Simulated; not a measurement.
# KCl: one cell under several functionals

How much do pressure and electronic structure of KCl hang on the functional? The cell is held and solved under LDA, PBEsol, r²SCAN. Some runs scale the volume too.

Method: DFT, scalar-relativistic, functionals as named in each step.

**Experimental background.**

A printed reference work, monograph reports, for a bulk crystal of KCl: band gap 8.68 eV.

The runs below are set against these values where they give the same quantity.

## (1) The system as given

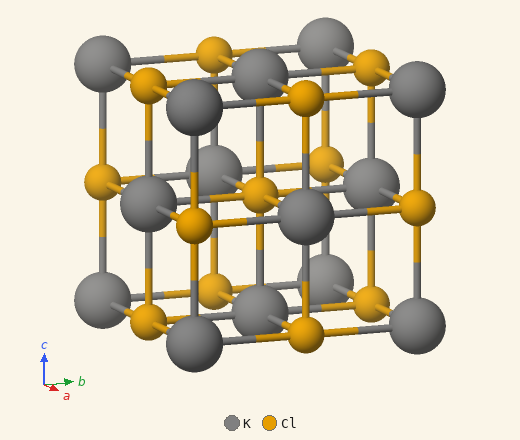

Start, viewed slightly off an axis; potassium grey, chlorine amber. Atoms on the faces are drawn again on the opposite ones. The cell drawn here is the conventional one.

Coordinates:

```xyz
2
Lattice="0.0000 3.1561 3.1561 3.1561 0.0000 3.1561 3.1561 3.1561 0.0000" Properties=species:S:1:pos:R:3 pbc="T T T"
K     0.0000    0.0000    0.0000
Cl    3.1561    3.1561    3.1561
```

Atoms are numbered in the order of the input: K1, Cl2.

## (2) LDA, LAPW

File input.yaml:

```yaml
crystal:
  lattice:
    - [0.0, 3.1561, 3.1561]
    - [3.1561, 0.0, 3.1561]
    - [3.1561, 3.1561, 0.0]
  atoms:
    - { symbol: K, position: [0.0, 0.0, 0.0] }
    - { symbol: Cl, position: [0.5, 0.5, 0.5] }
kpoints:
  mp_grid: { grid: [7, 7, 7] }
  band_path:
    path:
      - [0.0, 0.0, 0.0]
      - [0.5, 0.0, 0.5]
      - [0.625, 0.25, 0.625]
      - [0.375, 0.375, 0.75]
      - [0.0, 0.0, 0.0]
      - [0.5, 0.5, 0.5]
      - [0.5, 0.25, 0.75]
      - [0.5, 0.0, 0.5]
    npoints: 5
scf:
  occupations: { method: fermi_dirac, width: 0.03 }
hamiltonian:
  xc: lda
  pseudopotentials: { kind: all_electron, lapw: { basis_error: 0.001 } }
output:
  forces: true
  stress: true
  eigenvalues: true
```

Standard output (excerpt; [...] marks lines left out):

```text
LAPW: plane waves up to 6.031 Å⁻¹, error target 1.0e-3 eV per atom; small_component_spin mean_spin; Cl in spheres of 1.554 Å, 15 of its electrons in bands, Dirac shells []; K in spheres of 1.602 Å, 9 of its electrons in bands, Dirac shells []
[...]
Pseudopotentials: kind: all_electron
Pseudopotential: K, LAPW, valence charge 9, Koelling and Harmon's equation, gaussian nucleus
Pseudopotential: Cl, LAPW, valence charge 15, Koelling and Harmon's equation, gaussian nucleus
Functional definition: SPW92
[...]
Crystal: 2 atoms, lattice volume = 62.876 Å³
Basis set: ecut = 138.56984171946212 eV, 259 PW (Γ), exchange–correlation at level 2
Bands: 16, of which v1, the nominal top of the filled ones, is band 12 counted from 1 (11 counted from 0)
Symmetry: 48 space group operations
Space group: Fm-3m (ITA 225), of the structure as read, at distance tolerance 4.0e-5 Å
k-points: 20 of 343
[...]
SCF iter   1: F=—  HF=-28870.077684 eV  |F-HF|=—  |Δ(HF+E_count)|=         —  Δρ=1.73e-2  dr2=4.46e-1  ethr=1.86e-3  ⟨swp⟩=2.1  Hψ=2135  notcnv=0
[...]
SCF iter   7: F=-28869.784034 eV  HF=-28869.784034 eV  |F-HF|=1.77e-9  |Δ(HF+E_count)|=   6.86e-8  Δρ=2.12e-6  dr2=6.03e-9  ethr=4.39e-9  ⟨swp⟩=2.0  Hψ=980  notcnv=0
[...]
NSCF: frozen V_eff on 36 k-points
SCF converged after 7 iterations
Free energy (F): -28869.784034 eV
[...]
E sigma→0 (E₀):  -28869.784034 eV
Fermi energy:    3.350444 eV
[...]
--- Forces (eV/Å), atoms counted from 1 ---
  atom   1  K     -0.00000000     0.00000000    -0.00000000
  atom   2  Cl     0.00000000    -0.00000000    -0.00000000
[...]
--- Stress (GPa, compression-positive) ---
       -2.079760      -0.000000      -0.000000
       -0.000000      -2.079760       0.000000
       -0.000000       0.000000      -2.079760
  P = ⅓ Tr σ = -2.0798 GPa (-20.798 kbar)
--- Band table (eV; the first three rows and the last of 20) ---
  k-point 0: bands = ["-241.1391", "-181.0212", "-181.0212", "-181.0212", "-25.9348", "-11.0746", "-9.5906", "-9.5906", "-9.5906", "0.9642", "0.9642", "0.9642", "5.6782", "9.0335", "9.0335", "9.0335"]
[...]
```

Run time: 4 s. Hardware: 1 thread, shared host.

In short: pressure -2.08 GPa; gap 4.71 eV, direct at Γ.

## (3) LDA, PAW

input.yaml: that of step 2 with these lines changed.

```diff
@@ -25,3 +25,3 @@
   xc: lda
-  pseudopotentials: { kind: all_electron, lapw: { basis_error: 0.001 } }
+  pseudopotentials: { kind: paw }
 output:
@@ -30 +30,2 @@
   eigenvalues: true
+  efg: { contact_densities: true }
```

Standard output (excerpt; [...] marks lines left out):

```text
[...]
Pseudopotentials: kind: paw
Pseudopotential: K, paw, valence charge 9, recommended cutoff 420 eV (normal)
Pseudopotential: Cl, paw, valence charge 7, recommended cutoff 420 eV (normal)
[... 1 set-up line as earlier in the session ...]
[...]
Crystal: 2 atoms, lattice volume = 62.876 Å³
Basis set: ecut = 420 eV, 1243 PW (Γ)
Bands: 12, of which v1, the nominal top of the filled ones, is band 8 counted from 1 (7 counted from 0)
[... 2 set-up lines as earlier in the session ...]
k-points: 20 of 343
[...]
SCF iter   1: F=—  HF=-2544.251098 eV  |F-HF|=—  |Δ(HF+E_count)|=         —  Δρ=6.14e-3  dr2=2.36e-2  ethr=1.77e-3  ⟨swp⟩=6.0  Hψ=1503  notcnv=0
[...]
SCF iter   6: F=-2544.242410 eV  HF=-2544.242410 eV  |F-HF|=2.59e-11  |Δ(HF+E_count)|=   9.77e-9  Δρ=7.25e-7  dr2=1.97e-10  ethr=1.97e-10  ⟨swp⟩=1.6  Hψ=734  notcnv=0
[...]
Fermi energy:    2.912242 eV
[...]
--- Forces (eV/Å), atoms counted from 1 ---
  atom   1  K     -0.00000000     0.00000000    -0.00000000
  atom   2  Cl     0.00000000    -0.00000000    -0.00000000
[...]
--- Stress (GPa, compression-positive) ---
       -2.082474      -0.000000      -0.000000
        0.000000      -2.082474      -0.000000
       -0.000000       0.000000      -2.082474
  P = ⅓ Tr σ = -2.0825 GPa (-20.825 kbar)
--- PAW observables at the nuclei: V_zz in 10²¹ V/m², potentials from the cell's mean, atoms counted from 1 ---
  atom   1  K  V_zz =    -0.000000   η = 0.0000   by run symmetry: forbidden
            electrostatic potential = -2062.425434 V   contact ρ = 34516.601354 e/Å³
  atom   2  Cl V_zz =    +0.000000   η = 0.0000   by run symmetry: forbidden
            electrostatic potential = -1772.771631 V   contact ρ = 23904.145153 e/Å³
--- Band table (eV; the first three rows and the last of 20) ---
  k-point 0: bands = ["-26.3746", "-11.5180", "-10.0328", "-10.0328", "-10.0328", "0.5264", "0.5264", "0.5264", "5.2396", "8.5975", "8.5975", "8.5975"]
[...]
```

Wall time 2.4 s (1 thread, shared host).

In short: pressure -2.08 GPa; gap 4.71 eV, direct at Γ.

## (4) LDA, LAPW, volume × 0.96

File input.yaml:

```yaml
crystal:
  lattice:
    - [0.0, 3.1134447711, 3.1134447711]
    - [3.1134447711, 0.0, 3.1134447711]
    - [3.1134447711, 3.1134447711, 0.0]
  atoms:
    - { symbol: K, position: [0.0, 0.0, 0.0] }
    - { symbol: Cl, position: [0.5, 0.5, 0.5] }
kpoints:
  mp_grid: { grid: [7, 7, 7] }
scf:
  occupations: { method: fermi_dirac, width: 0.03 }
hamiltonian:
  xc: lda
  pseudopotentials: { kind: all_electron, lapw: { basis_error: 0.001 } }
output:
  forces: true
  stress: true
  eigenvalues: true
```

Standard output (excerpt; [...] marks lines left out):

```text
LAPW: plane waves up to 6.119 Å⁻¹, error target 1.0e-3 eV per atom; small_component_spin mean_spin; Cl in spheres of 1.532 Å, 15 of its electrons in bands, Dirac shells []; K in spheres of 1.582 Å, 9 of its electrons in bands, Dirac shells []
[...]
[... 4 set-up lines as earlier in the session ...]
[...]
Crystal: 2 atoms, lattice volume = 60.361 Å³
Basis set: ecut = 142.63463678967378 eV, 259 PW (Γ), exchange–correlation at level 2
Bands: 16, of which v1, the nominal top of the filled ones, is band 12 counted from 1 (11 counted from 0)
[... 1 set-up line as earlier in the session ...]
Space group: Fm-3m (ITA 225), of the structure as read, at distance tolerance 3.9e-5 Å
k-points: 20 of 343
[...]
SCF iter   7: F=-28869.812198 eV  HF=-28869.812198 eV  |F-HF|=3.20e-10  |Δ(HF+E_count)|=   6.48e-8  Δρ=1.61e-6  dr2=3.48e-9  ethr=4.32e-9  ⟨swp⟩=2.0  Hψ=980  notcnv=0
[...]
SCF converged after 7 iterations
Free energy (F): -28869.812198 eV
[...]
E sigma→0 (E₀):  -28869.812198 eV
Fermi energy:    3.712036 eV
[...]
--- Forces (eV/Å), atoms counted from 1 ---
  atom   1  K     -0.00000000     0.00000000    -0.00000000
  atom   2  Cl     0.00000000     0.00000000    -0.00000000
[...]
--- Stress (GPa, compression-positive) ---
       -1.479496      -0.000000      -0.000000
       -0.000000      -1.479496      -0.000000
       -0.000000      -0.000000      -1.479496
  P = ⅓ Tr σ = -1.4795 GPa (-14.795 kbar)
--- Band table (eV; the first three rows and the last of 20) ---
  k-point 0: bands = ["-240.8517", "-180.7329", "-180.7329", "-180.7329", "-25.5454", "-10.8270", "-9.2025", "-9.2025", "-9.2025", "1.2596", "1.2596", "1.2596", "6.1091", "9.3449", "9.3449", "9.3449"]
[...]
```

Run time: 2.6 s. Hardware: 1 thread, shared host.

Read from it: pressure -1.48 GPa; gap on the k mesh 4.85 eV (an odd mesh misses the zone boundary).

## (5) LDA, PAW, volume × 0.96

input.yaml: that of step 4 with these lines changed.

```diff
@@ -14,3 +14,3 @@
   xc: lda
-  pseudopotentials: { kind: all_electron, lapw: { basis_error: 0.001 } }
+  pseudopotentials: { kind: paw }
 output:
@@ -19 +19,2 @@
   eigenvalues: true
+  efg: { contact_densities: true }
```

Standard output (excerpt; [...] marks lines left out):

```text
[...]
[... 4 set-up lines as earlier in the session ...]
[...]
Crystal: 2 atoms, lattice volume = 60.361 Å³
Basis set: ecut = 420 eV, 1243 PW (Γ)
Bands: 12, of which v1, the nominal top of the filled ones, is band 8 counted from 1 (7 counted from 0)
[... 2 set-up lines as earlier in the session ...]
k-points: 20 of 343
[...]
SCF iter   1: F=—  HF=-2544.279340 eV  |F-HF|=—  |Δ(HF+E_count)|=         —  Δρ=6.30e-3  dr2=2.35e-2  ethr=1.77e-3  ⟨swp⟩=6.0  Hψ=1512  notcnv=0
[...]
SCF iter   6: F=-2544.270611 eV  HF=-2544.270611 eV  |F-HF|=4.47e-10  |Δ(HF+E_count)|=   9.49e-9  Δρ=1.10e-6  dr2=7.33e-10  ethr=2.19e-10  ⟨swp⟩=2.0  Hψ=810  notcnv=0
[...]
Fermi energy:    3.255529 eV
[...]
--- Forces (eV/Å), atoms counted from 1 ---
  atom   1  K     -0.00000000     0.00000000     0.00000000
  atom   2  Cl     0.00000000     0.00000000     0.00000000
[...]
--- Stress (GPa, compression-positive) ---
       -1.482884       0.000000      -0.000000
        0.000000      -1.482884       0.000000
       -0.000000       0.000000      -1.482884
  P = ⅓ Tr σ = -1.4829 GPa (-14.829 kbar)
--- PAW observables at the nuclei: V_zz in 10²¹ V/m², potentials from the cell's mean, atoms counted from 1 ---
  atom   1  K  V_zz =    -0.000000   η = 0.0000   by run symmetry: forbidden
            electrostatic potential = -2062.839136 V   contact ρ = 34516.731101 e/Å³
  atom   2  Cl V_zz =    +0.000000   η = 0.0000   by run symmetry: forbidden
            electrostatic potential = -1773.071330 V   contact ρ = 23904.043461 e/Å³
--- Band table (eV; the first three rows and the last of 20) ---
  k-point 0: bands = ["-26.0036", "-11.2885", "-9.6630", "-9.6630", "-9.6630", "0.8035", "0.8035", "0.8035", "5.6522", "8.8906", "8.8906", "8.8906"]
[...]
```

Wall time 1.8 s (1 thread, shared host).

In short: pressure -1.48 GPa; gap on the k mesh 4.85 eV (an odd mesh misses the zone boundary).

## (6) PBEsol, LAPW

File input.yaml:

```yaml
crystal:
  lattice:
    - [0.0, 3.1561, 3.1561]
    - [3.1561, 0.0, 3.1561]
    - [3.1561, 3.1561, 0.0]
  atoms:
    - { symbol: K, position: [0.0, 0.0, 0.0] }
    - { symbol: Cl, position: [0.5, 0.5, 0.5] }
kpoints:
  mp_grid: { grid: [7, 7, 7] }
  band_path:
    path:
      - [0.0, 0.0, 0.0]
      - [0.5, 0.0, 0.5]
      - [0.625, 0.25, 0.625]
      - [0.375, 0.375, 0.75]
      - [0.0, 0.0, 0.0]
      - [0.5, 0.5, 0.5]
      - [0.5, 0.25, 0.75]
      - [0.5, 0.0, 0.5]
    npoints: 5
scf:
  occupations: { method: fermi_dirac, width: 0.03 }
hamiltonian:
  xc: pbesol
  pseudopotentials: { kind: all_electron, lapw: { basis_error: 0.001 } }
output:
  forces: true
  stress: true
  eigenvalues: true
```

Standard output (excerpt; [...] marks lines left out):

```text
LAPW: plane waves up to 6.035 Å⁻¹, error target 1.0e-3 eV per atom; small_component_spin mean_spin; Cl in spheres of 1.552 Å, 15 of its electrons in bands, Dirac shells []; K in spheres of 1.604 Å, 9 of its electrons in bands, Dirac shells []
[...]
[... 3 set-up lines as earlier in the session ...]
Functional definition: PBEsol
[...]
Crystal: 2 atoms, lattice volume = 62.876 Å³
Basis set: ecut = 138.76007686123089 eV, 259 PW (Γ), exchange–correlation at level 2
Bands: 16, of which v1, the nominal top of the filled ones, is band 12 counted from 1 (11 counted from 0)
[... 2 set-up lines as earlier in the session ...]
k-points: 20 of 343
[...]
SCF iter   6: F=-28906.129116 eV  HF=-28906.129116 eV  |F-HF|=6.62e-8  |Δ(HF+E_count)|=   1.14e-5  Δρ=5.83e-6  dr2=4.63e-8  ethr=9.87e-8  ⟨swp⟩=3.0  Hψ=1021  notcnv=0
[...]
NSCF: frozen V_eff on 36 k-points
SCF converged after 6 iterations
Free energy (F): -28906.129116 eV
[...]
E sigma→0 (E₀):  -28906.129116 eV
Fermi energy:    3.691283 eV
[...]
--- Forces (eV/Å), atoms counted from 1 ---
  atom   1  K     -0.00000000     0.00000000    -0.00000000
  atom   2  Cl     0.00000000    -0.00000000    -0.00000000
[...]
--- Stress (GPa, compression-positive) ---
       -0.557022      -0.000000       0.000000
       -0.000000      -0.557022       0.000000
        0.000000       0.000000      -0.557022
  P = ⅓ Tr σ = -0.5570 GPa (-5.570 kbar)
--- Band table (eV; the first three rows and the last of 20) ---
  k-point 0: bands = ["-241.5056", "-180.7134", "-180.7134", "-180.7134", "-25.9005", "-10.9168", "-9.4277", "-9.4277", "-9.4277", "1.1625", "1.1625", "1.1625", "6.1599", "9.4360", "9.4360", "9.4360"]
[...]
```

Run time: 4 s. Hardware: 1 thread, shared host.

In short: pressure -0.56 GPa; gap 5.00 eV, direct at Γ.

## (7) PBEsol, PAW

input.yaml: that of step 6 with these lines changed.

```diff
@@ -25,3 +25,3 @@
   xc: pbesol
-  pseudopotentials: { kind: all_electron, lapw: { basis_error: 0.001 } }
+  pseudopotentials: { kind: paw }
 output:
@@ -30 +30,2 @@
   eigenvalues: true
+  efg: { contact_densities: true }
```

Standard output (excerpt; [...] marks lines left out):

```text
[...]
[... 4 set-up lines as earlier in the session ...]
[...]
Crystal: 2 atoms, lattice volume = 62.876 Å³
Basis set: ecut = 420 eV, 1243 PW (Γ), exchange–correlation on 60×60×60 points (8 copies of the dense FFT grid, shifted against one another)
Bands: 12, of which v1, the nominal top of the filled ones, is band 8 counted from 1 (7 counted from 0)
[... 2 set-up lines as earlier in the session ...]
k-points: 20 of 343
[...]
SCF iter   1: F=—  HF=-2580.740614 eV  |F-HF|=—  |Δ(HF+E_count)|=         —  Δρ=3.09e-3  dr2=8.07e-3  ethr=1.77e-3  ⟨swp⟩=6.2  Hψ=1525  notcnv=0
[...]
Fermi energy:    3.255405 eV
[...]
--- Forces (eV/Å), atoms counted from 1 ---
  atom   1  K     -0.00000000     0.00000000     0.00000000
  atom   2  Cl     0.00000000    -0.00000000    -0.00000000
[...]
--- Stress (GPa, compression-positive) ---
       -0.556100       0.000000       0.000000
       -0.000000      -0.556100       0.000000
       -0.000000       0.000000      -0.556100
  P = ⅓ Tr σ = -0.5561 GPa (-5.561 kbar)
--- PAW observables at the nuclei: V_zz in 10²¹ V/m², potentials from the cell's mean, atoms counted from 1 ---
  atom   1  K  V_zz =    -0.000000   η = 0.0000   by run symmetry: forbidden
            electrostatic potential = -2062.278256 V   contact ρ = 34665.401546 e/Å³
  atom   2  Cl V_zz =    +0.000000   η = 0.0000   by run symmetry: forbidden
            electrostatic potential = -1772.613569 V   contact ρ = 24015.946789 e/Å³
--- Band table (eV; the first three rows and the last of 20) ---
  k-point 0: bands = ["-26.3366", "-11.3540", "-9.8652", "-9.8652", "-9.8652", "0.7265", "0.7265", "0.7265", "5.7241", "9.0004", "9.0004", "9.0004"]
[...]
```

Wall time 2.6 s (1 thread, shared host).

In short: pressure -0.56 GPa; gap 5.00 eV, direct at Γ.

## (8) r²SCAN, LAPW

input.yaml: that of step 7 with these lines changed.

```diff
@@ -24,4 +24,4 @@
 hamiltonian:
-  xc: pbesol
-  pseudopotentials: { kind: paw }
+  xc: r2scan
+  pseudopotentials: { kind: all_electron, lapw: { basis_error: 0.001 } }
 output:
@@ -30,2 +30 @@
   eigenvalues: true
-  efg: { contact_densities: true }
```

Standard output (excerpt; [...] marks lines left out):

```text
LAPW: plane waves up to 6.030 Å⁻¹, error target 1.0e-3 eV per atom; small_component_spin mean_spin; Cl in spheres of 1.559 Å, 15 of its electrons in bands, Dirac shells []; K in spheres of 1.597 Å, 9 of its electrons in bands, Dirac shells []
[...]
[... 3 set-up lines as earlier in the session ...]
Functional definition: r2SCAN
[...]
Crystal: 2 atoms, lattice volume = 62.876 Å³
Basis set: ecut = 138.55566505003603 eV, 259 PW (Γ), exchange–correlation at level 3
Bands: 16, of which v1, the nominal top of the filled ones, is band 12 counted from 1 (11 counted from 0)
[... 2 set-up lines as earlier in the session ...]
k-points: 20 of 343
[...]
SCF iter   6: F=-28956.490850 eV  HF=-28956.490850 eV  |F-HF|=4.67e-9  |Δ(HF+E_count)|=   9.94e-7  Δρ=7.04e-7  dr2=4.77e-10  dr2_τ=3.10e-9  ethr=2.50e-10  ⟨swp⟩=3.0  Hψ=1135  notcnv=0
[...]
NSCF: frozen V_eff on 36 k-points
SCF converged after 6 iterations
Free energy (F): -28956.490850 eV
[...]
E sigma→0 (E₀):  -28956.490850 eV
Fermi energy:    3.733893 eV
[...]
--- Forces (eV/Å), atoms counted from 1 ---
  atom   1  K     -0.00000000     0.00000000     0.00000000
  atom   2  Cl     0.00000000    -0.00000000     0.00000000
[...]
--- Stress (GPa, compression-positive) ---
       -0.181938      -0.000000      -0.000000
       -0.000000      -0.181938       0.000000
       -0.000000       0.000000      -0.181938
  P = ⅓ Tr σ = -0.1819 GPa (-1.819 kbar)
--- Band table (eV; the first three rows and the last of 20) ---
  k-point 0: bands = ["-247.1216", "-183.8720", "-183.8720", "-183.8720", "-27.4460", "-11.8523", "-10.1280", "-10.1280", "-10.1280", "0.8060", "0.8060", "0.8060", "6.6003", "9.8188", "9.8188", "9.8188"]
[...]
```

Run time: 5.3 s. Hardware: 1 thread, shared host.

Read from it: pressure -0.18 GPa; gap 5.79 eV, direct at Γ.

## (9) r²SCAN, PAW

input.yaml: that of step 8 with these lines changed.

```diff
@@ -25,3 +25,3 @@
   xc: r2scan
-  pseudopotentials: { kind: all_electron, lapw: { basis_error: 0.001 } }
+  pseudopotentials: { kind: paw }
 output:
@@ -30 +30,2 @@
   eigenvalues: true
+  efg: { contact_densities: true }
```

Standard output (excerpt; [...] marks lines left out):

```text
[...]
[... 1 set-up line as earlier in the session ...]
Pseudopotential: K, paw, valence charge 9, recommended cutoff 500 eV (meta_gga)
Pseudopotential: Cl, paw, valence charge 7, recommended cutoff 500 eV (meta_gga)
[... 1 set-up line as earlier in the session ...]
[...]
Crystal: 2 atoms, lattice volume = 62.876 Å³
Basis set: ecut = 500 eV, 1639 PW (Γ), exchange–correlation on 144×144×144 points (64 copies of the dense FFT grid, shifted against one another)
Bands: 12, of which v1, the nominal top of the filled ones, is band 8 counted from 1 (7 counted from 0)
[... 2 set-up lines as earlier in the session ...]
k-points: 20 of 343
[...]
SCF iter   1: F=—  HF=-2630.455006 eV  |F-HF|=—  |Δ(HF+E_count)|=         —  Δρ=3.86e-3  dr2=4.99e-3  dr2_τ=1.43e-3  ethr=1.77e-3  ⟨swp⟩=6.8  Hψ=1618  notcnv=0
[...]
Fermi energy:    3.300968 eV
[...]
--- Forces (eV/Å), atoms counted from 1 ---
  atom   1  K     -0.00000000     0.00000000    -0.00000000
  atom   2  Cl     0.00000000     0.00000000    -0.00000000
[...]
--- Stress (GPa, compression-positive) ---
       -0.170552       0.000000       0.000000
        0.000000      -0.170552       0.000000
        0.000000       0.000000      -0.170552
  P = ⅓ Tr σ = -0.1706 GPa (-1.706 kbar)
--- PAW observables at the nuclei: V_zz in 10²¹ V/m², potentials from the cell's mean, atoms counted from 1 ---
  atom   1  K  V_zz =    -0.000000   η = 0.0000   by run symmetry: forbidden
            electrostatic potential = -2062.000106 V   contact ρ = 34723.000463 e/Å³
  atom   2  Cl V_zz =    +0.000000   η = 0.0000   by run symmetry: forbidden
            electrostatic potential = -1772.266167 V   contact ρ = 24059.164430 e/Å³
--- Band table (eV; the first three rows and the last of 20) ---
  k-point 0: bands = ["-27.8448", "-12.2789", "-10.5355", "-10.5355", "-10.5355", "0.3735", "0.3735", "0.3735", "6.1669", "9.3835", "9.3835", "9.3835"]
[...]
```

Run time: 6.1 s. Hardware: 1 thread, shared host.

Read from it: pressure -0.17 GPa; gap 5.79 eV, direct at Γ.

## (10) Functionals side by side

```
                     run  pressure (GPa)  gap on the k mesh (eV)  SCF cycles, all passes
               LDA, LAPW           -2.08                    4.71                       7
                LDA, PAW           -2.08                    4.71                       6
LDA, LAPW, volume × 0.96           -1.48                    4.85                       7
 LDA, PAW, volume × 0.96           -1.48                    4.85                       6
            PBEsol, LAPW           -0.56                    5.00                       6
             PBEsol, PAW           -0.56                    5.00                       6
            r²SCAN, LAPW           -0.18                    5.79                       6
             r²SCAN, PAW           -0.17                    5.79                       6
```

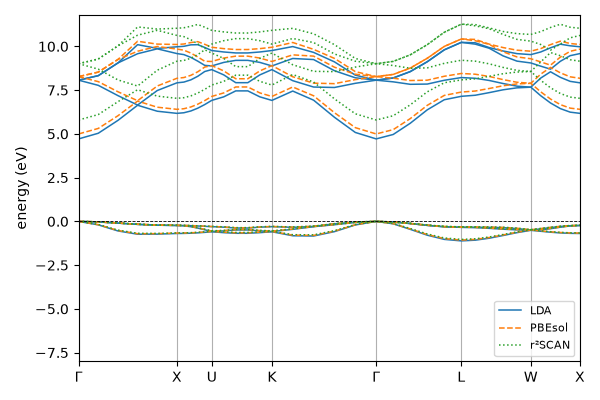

The leg U–K joins two equivalent points. Bands of 3 runs (LDA; PBEsol; r²SCAN) drawn together, counted from each run's valence-band top.

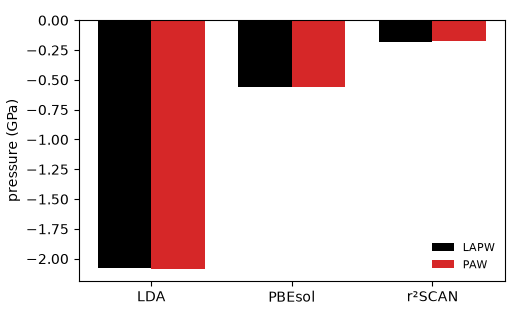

Pressure at the given cell by functional.

## (11) Summary of results

| quantity | value |
| --- | --- |
| pressure, LDA (LAPW) | -2.08 GPa |
| pressure, PBEsol (LAPW) | -0.56 GPa |
| pressure, r²SCAN (LAPW) | -0.18 GPa |
| pressure, LDA, LAPW, volume × 0.96 | -1.48 GPa |
| gap, LDA | 4.71 eV |
| gap, PBEsol | 5.00 eV |
| gap, r²SCAN | 5.79 eV |

What this shows: At the same cell the pressure rises in the order LDA (-2.1 GPa) < PBEsol (-0.6 GPa) < r²SCAN (-0.2 GPa) (LAPW): the lower it is, the smaller the cell that the functional wants. Gaps: LDA 4.71, PBEsol 5.00, r²SCAN 5.79 eV. These are Kohn-Sham gaps; semilocal ones mostly lie below the measured gap. For LDA: A measured gap of KCl is 8.68 eV (a printed reference work, monograph); the calculated 4.71 eV misses it by -45.7 %. Semilocal functionals fall short of gaps. The calculation has no temperature and no excitons. The other levels miss it by -42 % (PBEsol), -33 % (r²SCAN). Over the pairs set side by side here (LDA, LDA, PBEsol, r²SCAN), PAW stays within 0.01 GPa of LAPW.
